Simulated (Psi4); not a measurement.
# SO3 (sulfur trioxide) at revPBE/6-311+G(d,p)

Aim: the vertical electron affinity of SO3 (sulfur trioxide) at revPBE/6-311+G**, from 2 runs. 

The calculation is run with Psi4 1.11.

7 further runs of the same task are left out: 6 that didn't finish, 1 set aside as unsound or not needed.

**What is known from experiment.**

Sulfur trioxide, SO₃, free molecule

The free SO₃ molecule is planar with D₃h symmetry, its three equivalent S–O bonds having strong multiple-bond character and a length of 1.4198 Å from infrared spectroscopy, a compiled value [8]. Removing one oxygen atom to leave SO₂ takes 342.7 kJ/mol in a reference compilation [7]. A static well depth exceeds the zero-kelvin dissociation energy by roughly 14 kJ/mol, the zero-point energy lost when the bond breaks.

For formation of the gas from the elements, reference works give enthalpies of −94.6 kcal/mol at 298.16 K [1], −94.39 kcal/mol at 298.15 K [2] and −395.4 kJ/mol [3]; these agree to within about 1 kJ/mol. The compiled standard molar entropy of the gas is 256.65 J/(mol K) at 298.15 K [4].

The electrons are firmly held, with a compiled first ionisation energy of 12.82 eV [6]. The oxygen atoms are only weakly basic: the compiled proton affinity is 588.3 kJ/mol [5], well below that of water.

The asymmetric stretch ν₃ is represented by an infrared band at 1396 cm⁻¹, assigned to SO₃ in an SO₂-containing mixed ice irradiated with soft X-rays at 50 K [9]. The same table also lists the band for unirradiated ice at 90 K [9], which makes its assignment to an irradiation product uncertain. It belongs in any case to a molecule in ice, and is a poor reference for the free molecule.

Sources

[1] a printed reference work, on thermodynamic properties and molecular dipole moments tables
[2] a printed reference work, on heats and free energies of formation of compounds
[3] a printed reference work, on standard thermodynamic properties of inorganic and organic substances
[4] a printed reference work, on thermochemical data of inorganic oxides and sulfates
[5] a printed reference work, on gas-phase proton affinities of small molecules
[6] a printed reference work, on ionisation energies of gas-phase atoms and small molecules
[7] a printed reference work, on melting points, boiling points and bond dissociation energies
[8] a printed reference work, on gas-phase molecular structures of inorganic molecules
[9] "The effect of broadband soft X-rays in SO2-containing ices: Implication on the photochemistry of ices towards young stellar objects" (2015, arXiv:1509.00237)

This is context; the session makes no direct comparison.

## 1. Starting point

The species is SO3 (4 atoms), meant as a singlet with charge 0. As SMILES, `O=S(=O)=O`. The coordinates come from a PBE0-D4/def2-TZVP relaxation.

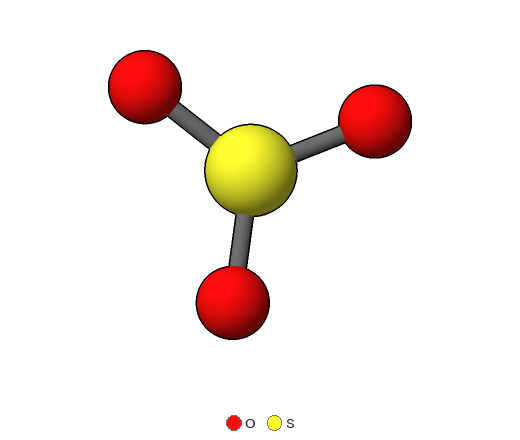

The structure, seen from a chosen angle (oxygen red, sulfur yellow).

## 2. A single-point energy at revPBE/6-311+G(d,p)

The input, o3s.inp:

```
memory 2200 MB

molecule molecule1 {
  0 1
  O     -1.121570    -0.684610     0.536720
  S      0.000010    -0.000030    -0.000040
  O      1.308940    -0.327680     0.440460
  O     -0.187380     1.012320    -0.977150
  symmetry c1
  no_reorient
  no_com
}

set puream true
set e_convergence 1e-09
set d_convergence 1e-08
set scf_type pk
set dft_radial_points 99
set dft_spherical_points 590

E, wfn = energy('revpbe/6-311+G**', return_wfn=True)
oeprop(wfn, 'QUADRUPOLE', 'MAYER_INDICES', 'MULLIKEN_CHARGES')
print_variables()
```

Command:

```sh
$ psi4 -n 1 o3s.inp o3s.out
```

o3s.out:

```text
[...]
  Running in c1 symmetry.
[...]
  Nuclear repulsion =  184.488954358715631
[...]
  Multiplicity = 1
[...]
  Nalpha       = 20
  Nbeta        = 20
[...]
    Number of basis functions: 96
[...]
   @RKS iter   1:  -623.31244331269363    7.67792e-01   1.14890e-02 DIIS/ADIIS
[...]
   @RKS iter  12:  -623.71742146442114   -5.68434e-13   9.39086e-11 DIIS
[...]
    Orbital Energies [Eh]
    ---------------------
    Doubly Occupied:
       1A    -88.311704     2A    -18.838607     3A    -18.838605
       4A    -18.838596     5A     -7.919599     6A     -5.934433
       7A     -5.932543     8A     -5.932543     9A     -1.148041
      10A     -1.017924    11A     -1.017920    12A     -0.576815
      13A     -0.520680    14A     -0.487115    15A     -0.487114
      16A     -0.382790    17A     -0.382788    18A     -0.363103
      19A     -0.363100    20A     -0.302279
[...]
  @RKS Final Energy:  -623.71742146442114
   => Energetics <=
    Nuclear Repulsion Energy =            184.4889543587156311
    One-Electron Energy =               -1224.4066420205240320
    Two-Electron Energy =                 467.6481950503928147
    DFT Exchange-Correlation Energy =     -51.4479288530054291
    Empirical Dispersion Energy =           0.0000000000000000
    VV10 Nonlocal Energy =                  0.0000000000000000
    Total Energy =                       -623.7174214644211361
[...]
 Multipole Moments:
 ------------------------------------------------------------------------------------
     Multipole            Electronic (a.u.)      Nuclear  (a.u.)        Total (a.u.)
 ------------------------------------------------------------------------------------
 L = 1.  Multiply by 2.5417464519 to convert [e a0] to [Debye]
 Dipole X            :         -0.0001171            0.0001512            0.0000341
 Dipole Y            :          0.0003987           -0.0004535           -0.0000548
 Dipole Z            :          0.0006813           -0.0007559           -0.0000745
 Magnitude           :                                                    0.0000986
 L = 2.  Multiply by 1.3450342976 to convert [e a0^2] to [Debye ang]
 Quadrupole XX       :       -109.5165073           85.8870932          -23.6294141
 Quadrupole XY       :         -4.5030496            4.2634531           -0.2395966
[...]
  Mulliken Charges: (a.u.)
   Center  Symbol    Alpha    Beta     Spin     Total
       1     O     4.06036  4.06036  0.00000 -0.12072
       2     S     7.81893  7.81893  0.00000  0.36213
       3     O     4.06035  4.06035  0.00000 -0.12071
       4     O     4.06035  4.06035  0.00000 -0.12071
   Total alpha = 20.00000, Total beta = 20.00000, Total charge =  0.00000
  Mayer Bond Indices:
[...]
```

Run time: 17 s. Hardware: 1 thread of Intel Xeon Platinum 8259CL at 2.50GHz (Skylake/Cascade Lake), shared host; peak memory 0.88 GiB.

## 3. The doublet anion: energy and forces at U-revPBE/6-311+G(d,p)

The input, calc.dat:

```
memory 2.2 GB

molecule {
  -1 2
  O     -1.121570    -0.684610     0.536720
  S      0.000010    -0.000030    -0.000040
  O      1.308940    -0.327680     0.440460
  O     -0.187380     1.012320    -0.977150
  symmetry c1
  no_reorient
  no_com
}

set reference uks
set puream true
set e_convergence 1e-09
set d_convergence 1e-08
set scf_type pk
set dft_radial_points 99
set dft_spherical_points 590
set maxiter 100

gradient('revpbe/6-311+G**')
```

Command:

```sh
$ psi4 -i calc.dat -o calc.out -n 1
```

calc.out:

```text
[...]
  Running in c1 symmetry.
[...]
  Nuclear repulsion =  184.488954358715631
[...]
  Multiplicity = 2
[...]
  Nalpha       = 21
  Nbeta        = 20
[...]
    Number of basis functions: 96
[...]
   @UKS iter   1:  -623.23752597082478    8.42710e-01   1.23497e-02 DIIS/ADIIS
[...]
   @UKS iter  14:  -623.73717953550010   -3.06954e-12   8.34324e-09 DIIS
[...]
   @S^2 Observed:                7.524608670E-01
[...]
    Orbital Energies [Eh]
    ---------------------
    Alpha Occupied:
       1A    -88.061455     2A    -18.590874     3A    -18.590873
       4A    -18.590863     5A     -7.664996     6A     -5.679378
       7A     -5.679378     8A     -5.678441     9A     -0.902483
      10A     -0.775559    11A     -0.775555    12A     -0.346973
      13A     -0.283661    14A     -0.256499    15A     -0.256498
      16A     -0.152162    17A     -0.152161    18A     -0.128475
      19A     -0.128473    20A     -0.071414    21A      0.077537
    Alpha Virtual:
      22A      0.101983    23A      0.152341    24A      0.168745
      25A      0.168745    26A      0.191663    27A      0.276071
[...]
  @UKS Final Energy:  -623.73717953550010
   => Energetics <=
    Nuclear Repulsion Energy =            184.4889543587156311
    One-Electron Energy =               -1234.1027730591181353
    Two-Electron Energy =                 477.5597846728855416
    DFT Exchange-Correlation Energy =     -51.6831455079831557
    Empirical Dispersion Energy =           0.0000000000000000
    VV10 Nonlocal Energy =                  0.0000000000000000
    Total Energy =                       -623.7371795355001041
[...]
 Multipole Moments:
 ------------------------------------------------------------------------------------
     Multipole            Electronic (a.u.)      Nuclear  (a.u.)        Total (a.u.)
 ------------------------------------------------------------------------------------
 L = 1.  Multiply by 2.5417464519 to convert [e a0] to [Debye]
 Dipole X            :         -0.0001375            0.0001512            0.0000137
 Dipole Y            :          0.0004773           -0.0004535            0.0000238
 Dipole Z            :          0.0007851           -0.0007559            0.0000293
 Magnitude           :                                                    0.0000401
[...]
  -Total Gradient:
     Atom            X                  Y                   Z
    ------   -----------------  -----------------  -----------------
       1        0.081520353254     0.049716888493    -0.039055894433
       2       -0.000006317050     0.000126463928     0.000141868140
       3       -0.095098576372     0.023764427519    -0.032046387835
       4        0.013605621631    -0.073602160741     0.070957364173
[...]
```

Wall time 34 s (1 thread of Intel Xeon Platinum 8259CL at 2.50GHz (Skylake/Cascade Lake), shared host); peak memory 0.88 GiB.

## 4. What came out

At revPBE/6-311+G**:

| quantity | value |
| --- | --- |
| singlet SO3: total energy | -623.71742 Eh |
| singlet SO3: dipole moment | 0.00 D |
| singlet SO3: HOMO energy | -8.23 eV |
| singlet SO3: LUMO energy | -3.52 eV |
| singlet SO3: HOMO–LUMO gap | 4.70 eV |
| doublet anion: total energy | -623.73718 Eh |
| doublet anion: HOMO energy (highest over α and β) | 2.11 eV |
| doublet anion: LUMO energy (lowest over α and β) | 2.78 eV |
| doublet anion: ⟨S²⟩ | 0.752 |
| doublet anion: largest force on an atom | 5.305 eV/Å |
| vertical electron affinity (to the doublet anion) | 0.538 eV |

**Reading.** At fixed nuclei the extra electron is bound by 0.54 eV (51.9 kJ/mol). Mulliken charges (singlet SO3) run from -0.12 on O1 to +0.36 on S2; in a basis this large or diffuse they mean little. The HOMO (doublet anion) lies at positive energy, 2.11 eV, as semi-local functionals often give for anions; only total energies tell whether the electron is bound.
